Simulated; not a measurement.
**S₂O: a short trajectory**

What does S₂O do in its first 20 fs at constant energy, with the temperature set to 1500 K?

Program: an electronic-structure code, Gaussian basis. Level of theory: PBE/def2-SVP. These are calculated values, not measurements.

**Experimental background.**

The species is the bent gas-phase molecule with the atom order S–S–O; all the values are compiled ones from reference works. Its geometry comes from infrared and microwave spectroscopy and is given under several definitions of structure, which treat zero-point vibration differently and so need not coincide. The S–O distance is 1.45621 ± 0.00013 Å as the equilibrium value r_e, 1.4554 ± 0.0003 Å in the mass-dependent structure r_m^ρ, 1.4586 ± 0.0019 Å in the substitution structure r_s and 1.457 ± 0.015 Å in the effective structure r_0 [4]. These span about 0.003 Å, and the gap of 0.0008 Å between r_e and r_m^ρ exceeds their combined uncertainties. For comparison with a computed energy minimum, r_e is the appropriate S–O distance, since the other three are not defined at the minimum. The S–S distance is 1.8840 ± 0.0002 Å (r_m^ρ), 1.8852 ± 0.0022 Å (r_s) and 1.887 ± 0.012 Å (r_0) [4], three values that agree within their uncertainties. Of these, r_m^ρ is designed to approximate the equilibrium distance most closely, but the S–O results show that it can depart from r_e by more than its quoted error. The S–S–O angle depends little on the definition: it is 117.876 ± 0.004° at equilibrium, 117.89 ± 0.01° for r_m^ρ, 117.91 ± 0.17° for r_s and 118.01 ± 0.43° for r_0 [4], while another compilation gives an r_0 angle of 118° [3].

The rotational constants from rotational spectroscopy, in the A-reduction, are A = 41915.44 MHz, B = 5059.1 MHz and C = 4507.16 MHz [6]. A second compilation lists A₀ = 1.398 cm⁻¹, B₀ = 0.169 cm⁻¹ and C₀ = 0.150 cm⁻¹ for the ground vibrational level [3], and the two sets agree after conversion of units, to the digits given. With B and C close together and A much larger, the molecule is a near-prolate asymmetric top. The total electric dipole moment is 1.47 D [5]. The first ionisation energy of the SSO isomer is 10.584 ± 0.005 eV [2]. The enthalpy of formation of the ideal gas from the elements at 0 K is −12.75 ± 0.25 kcal/mol [1]. This enthalpy includes the molecule's zero-point energy, roughly 3 kcal/mol, which has to be added to a static electronic energy, with the corresponding terms for the elements, before the two are compared.

Sources

[1] a printed reference work, on enthalpies of formation of small gas molecules
[2] a printed reference work, on ionisation energies of gas-phase atoms and small molecules
[3] a printed reference work, on rotational constants and geometry of small molecules
[4] a printed reference work, on Structures of small inorganic molecules from spectroscopy
[5] a printed reference work, on electric dipole moments of small molecules
[6] a printed reference work, on rotational and centrifugal distortion constants of asymmetric rotors

The runs below aren't set against these values.

### 1 Structure used throughout

The structure was relaxed beforehand with PBE0-D4/def2-TZVP.

SMILES `O=S=S`, 3 atoms, charge 0, spin multiplicity 1.

Atoms are counted from 1 here; the program's logs count them from 0.

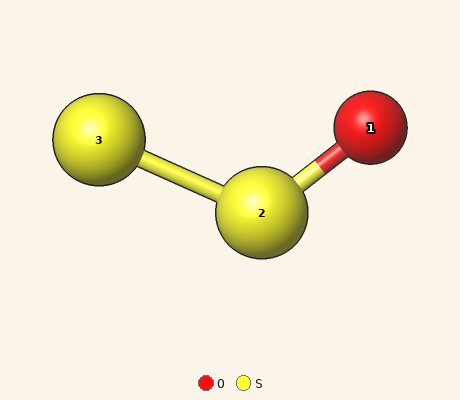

The geometry (oxygen red, sulfur yellow); atoms are numbered from 1 in the order of the file.

### 2 Dynamics

in.yaml

```yaml
crystal:
  periodic: [false, false, false]
  atoms:
    - {symbol: O, position_ang: [0.452030, 1.203823, 0.493268]}
    - {symbol: S, position_ang: [0.529077, -0.205692, 0.148877]}
    - {symbol: S, position_ang: [-0.981097, -0.998131, -0.642146]}
basis:
  gaussian: {orbitals: def2-SVP}
hamiltonian: {xc: {name: PBE}}
md: {timestep: 1 fs, n_steps: 20, ensemble: nve, temperature: 1500, initial_velocities: maxwell_boltzmann, seed: 319}
```

Command:

```console
$ dft run in.yaml --threads 4 --pin off --events-out ev --progress --plain --max-ram 10444MiB
```

Log, cut to the lines that bear on the results:

```text
Functional definition: PBE
  name "PBE"
  cite "Perdew, Burke & Ernzerhof, Phys. Rev. Lett. 77, 3865 (1996) doi:10.1103/PhysRevLett.77.3865"
  parent pbe
[...]
553 factors; their error is unknown
[...]
mean field -23697.02273150 eV, -870.8495229636 hartree, gradient 3.6e-6 eV, S^2 0.000000; 0 other end points of the search recorded, 0 dependent functions left out
[...]
reference -23697.02274489 eV, -870.8495234558 hartree; 20, 20 occupied and 30, 30 virtual orbitals, 553 factors
md step     0: t =     0.00 fs  T =  1500.0 K  F+E_penalty+E_count = -23697.02273150 eV  E_kin = 0.193890 eV  conserved = -23696.82884150 eV  (29 SCF iters)
[...]
md step     5: t =     5.00 fs  T =  1660.7 K  F+E_penalty+E_count = -23697.04322662 eV  E_kin = 0.214658 eV  conserved = -23696.82856847 eV  (26 SCF iters)
[...]
md step    10: t =    10.00 fs  T =  1670.1 K  F+E_penalty+E_count = -23697.04499741 eV  E_kin = 0.215875 eV  conserved = -23696.82912218 eV  (26 SCF iters)
[...]
md step    15: t =    15.00 fs  T =   394.6 K  F+E_penalty+E_count = -23696.87907626 eV  E_kin = 0.051012 eV  conserved = -23696.82806415 eV  (26 SCF iters)
[...]
md step    19: t =    19.00 fs  T =    65.3 K  F+E_penalty+E_count = -23696.83629529 eV  E_kin = 0.008440 eV  conserved = -23696.82785479 eV  (24 SCF iters)
[...]
md step    20: t =    20.00 fs  T =   178.7 K  F+E_penalty+E_count = -23696.85103247 eV  E_kin = 0.023098 eV  conserved = -23696.82793401 eV  (91 SCF iters)
Total energy: -23696.85104610 eV, -870.8432136416 hartree
Atom 0 at     0.412965     1.297423     0.503083 Å, force     0.876889    -2.645515    -0.364784 eV/Å
Atom 1 at     0.623590    -0.227175     0.179522 Å, force    -2.726660     2.232906    -0.456044 eV/Å
Atom 2 at    -1.056116    -1.023357    -0.677689 Å, force     1.849771     0.412609     0.820828 eV/Å
Dipole moment:     0.199293    -0.293535    -0.001251 e Å
```

It took 4.6 s on 4 threads of Intel Xeon Platinum 8488C, shared host.

### 3 Frames and traces

One row in 1; energies are counted from the first frame:

```tsv
time (fs)	T (K)	potential (meV)	conserved (meV)	S2–S3 (Å)
0.0	1500	0.0	0.00	1.880
1.0	1476	3.4	0.28	1.894
2.0	1464	5.2	0.51	1.908
3.0	1488	2.2	0.60	1.922
4.0	1557	-6.9	0.51	1.935
5.0	1661	-20.5	0.27	1.949
6.0	1770	-34.9	-0.01	1.961
7.0	1849	-45.4	-0.26	1.973
8.0	1869	-48.1	-0.39	1.985
9.0	1810	-40.5	-0.39	1.995
10.0	1670	-22.3	-0.28	2.005
11.0	1460	5.1	-0.09	2.013
12.0	1200	39.0	0.15	2.021
13.0	917	75.7	0.38	2.028
14.0	641	111.7	0.60	2.034
15.0	395	143.7	0.78	2.039
16.0	201	168.8	0.91	2.042
17.0	77	185.0	0.99	2.045
18.0	30	191.0	1.01	2.047
19.0	65	186.4	0.99	2.047
20.0	179	171.7	0.91	2.047
```

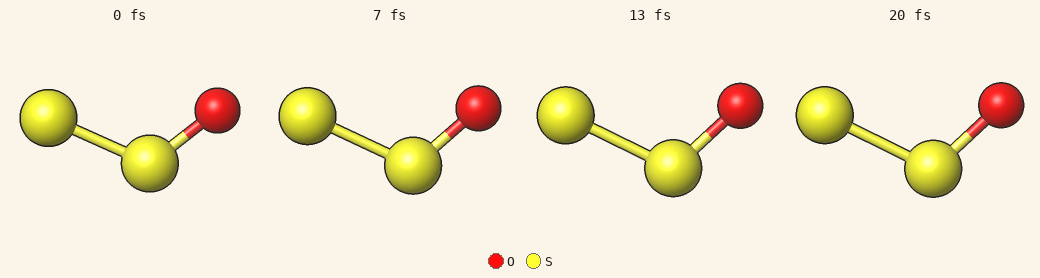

Four frames; sticks are those of the first frame.

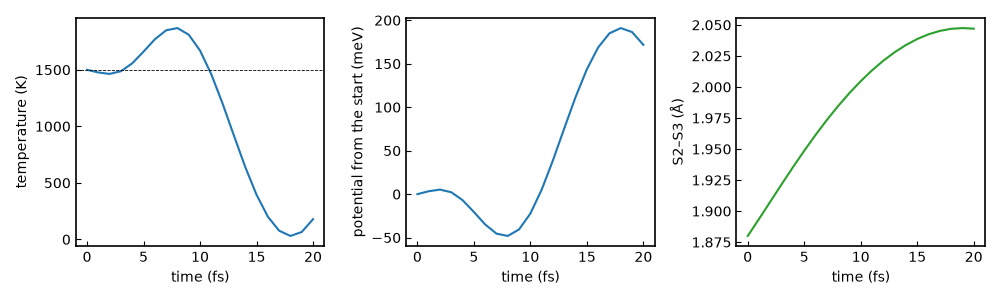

Temperature (the set value dashed), potential energy and the bond that swings most.

Positions (Å) and forces (eV/Å) at 20.0 fs:

```xyz
3

O     0.413    1.297    0.503    0.877   -2.646   -0.365
S     0.624   -0.227    0.180   -2.727    2.233   -0.456
S    -1.056   -1.023   -0.678    1.850    0.413    0.821
```

### 4 Results

```
                              quantity                          value
                                length             20 steps of 1.0 fs
     temperature, first and last frame                    1500, 179 K
              temperature, second half  mean 621 K, from 30 to 1670 K
                swing of the potential                        239 meV
largest change of the conserved energy                       1.01 meV
                        range of S2–S3               1.880 to 2.047 Å
```

In words: The temperature starts at 1500 K and ranges from 30 to 1869 K; in so small a system it swings widely. The conserved energy moves by 1.01 meV, 0.4 % of the potential's swing, so the step is short enough for this stretch. S2–S3 swings most, by 0.17 Å; no bond breaks. A run of 20 fs gives no averages.
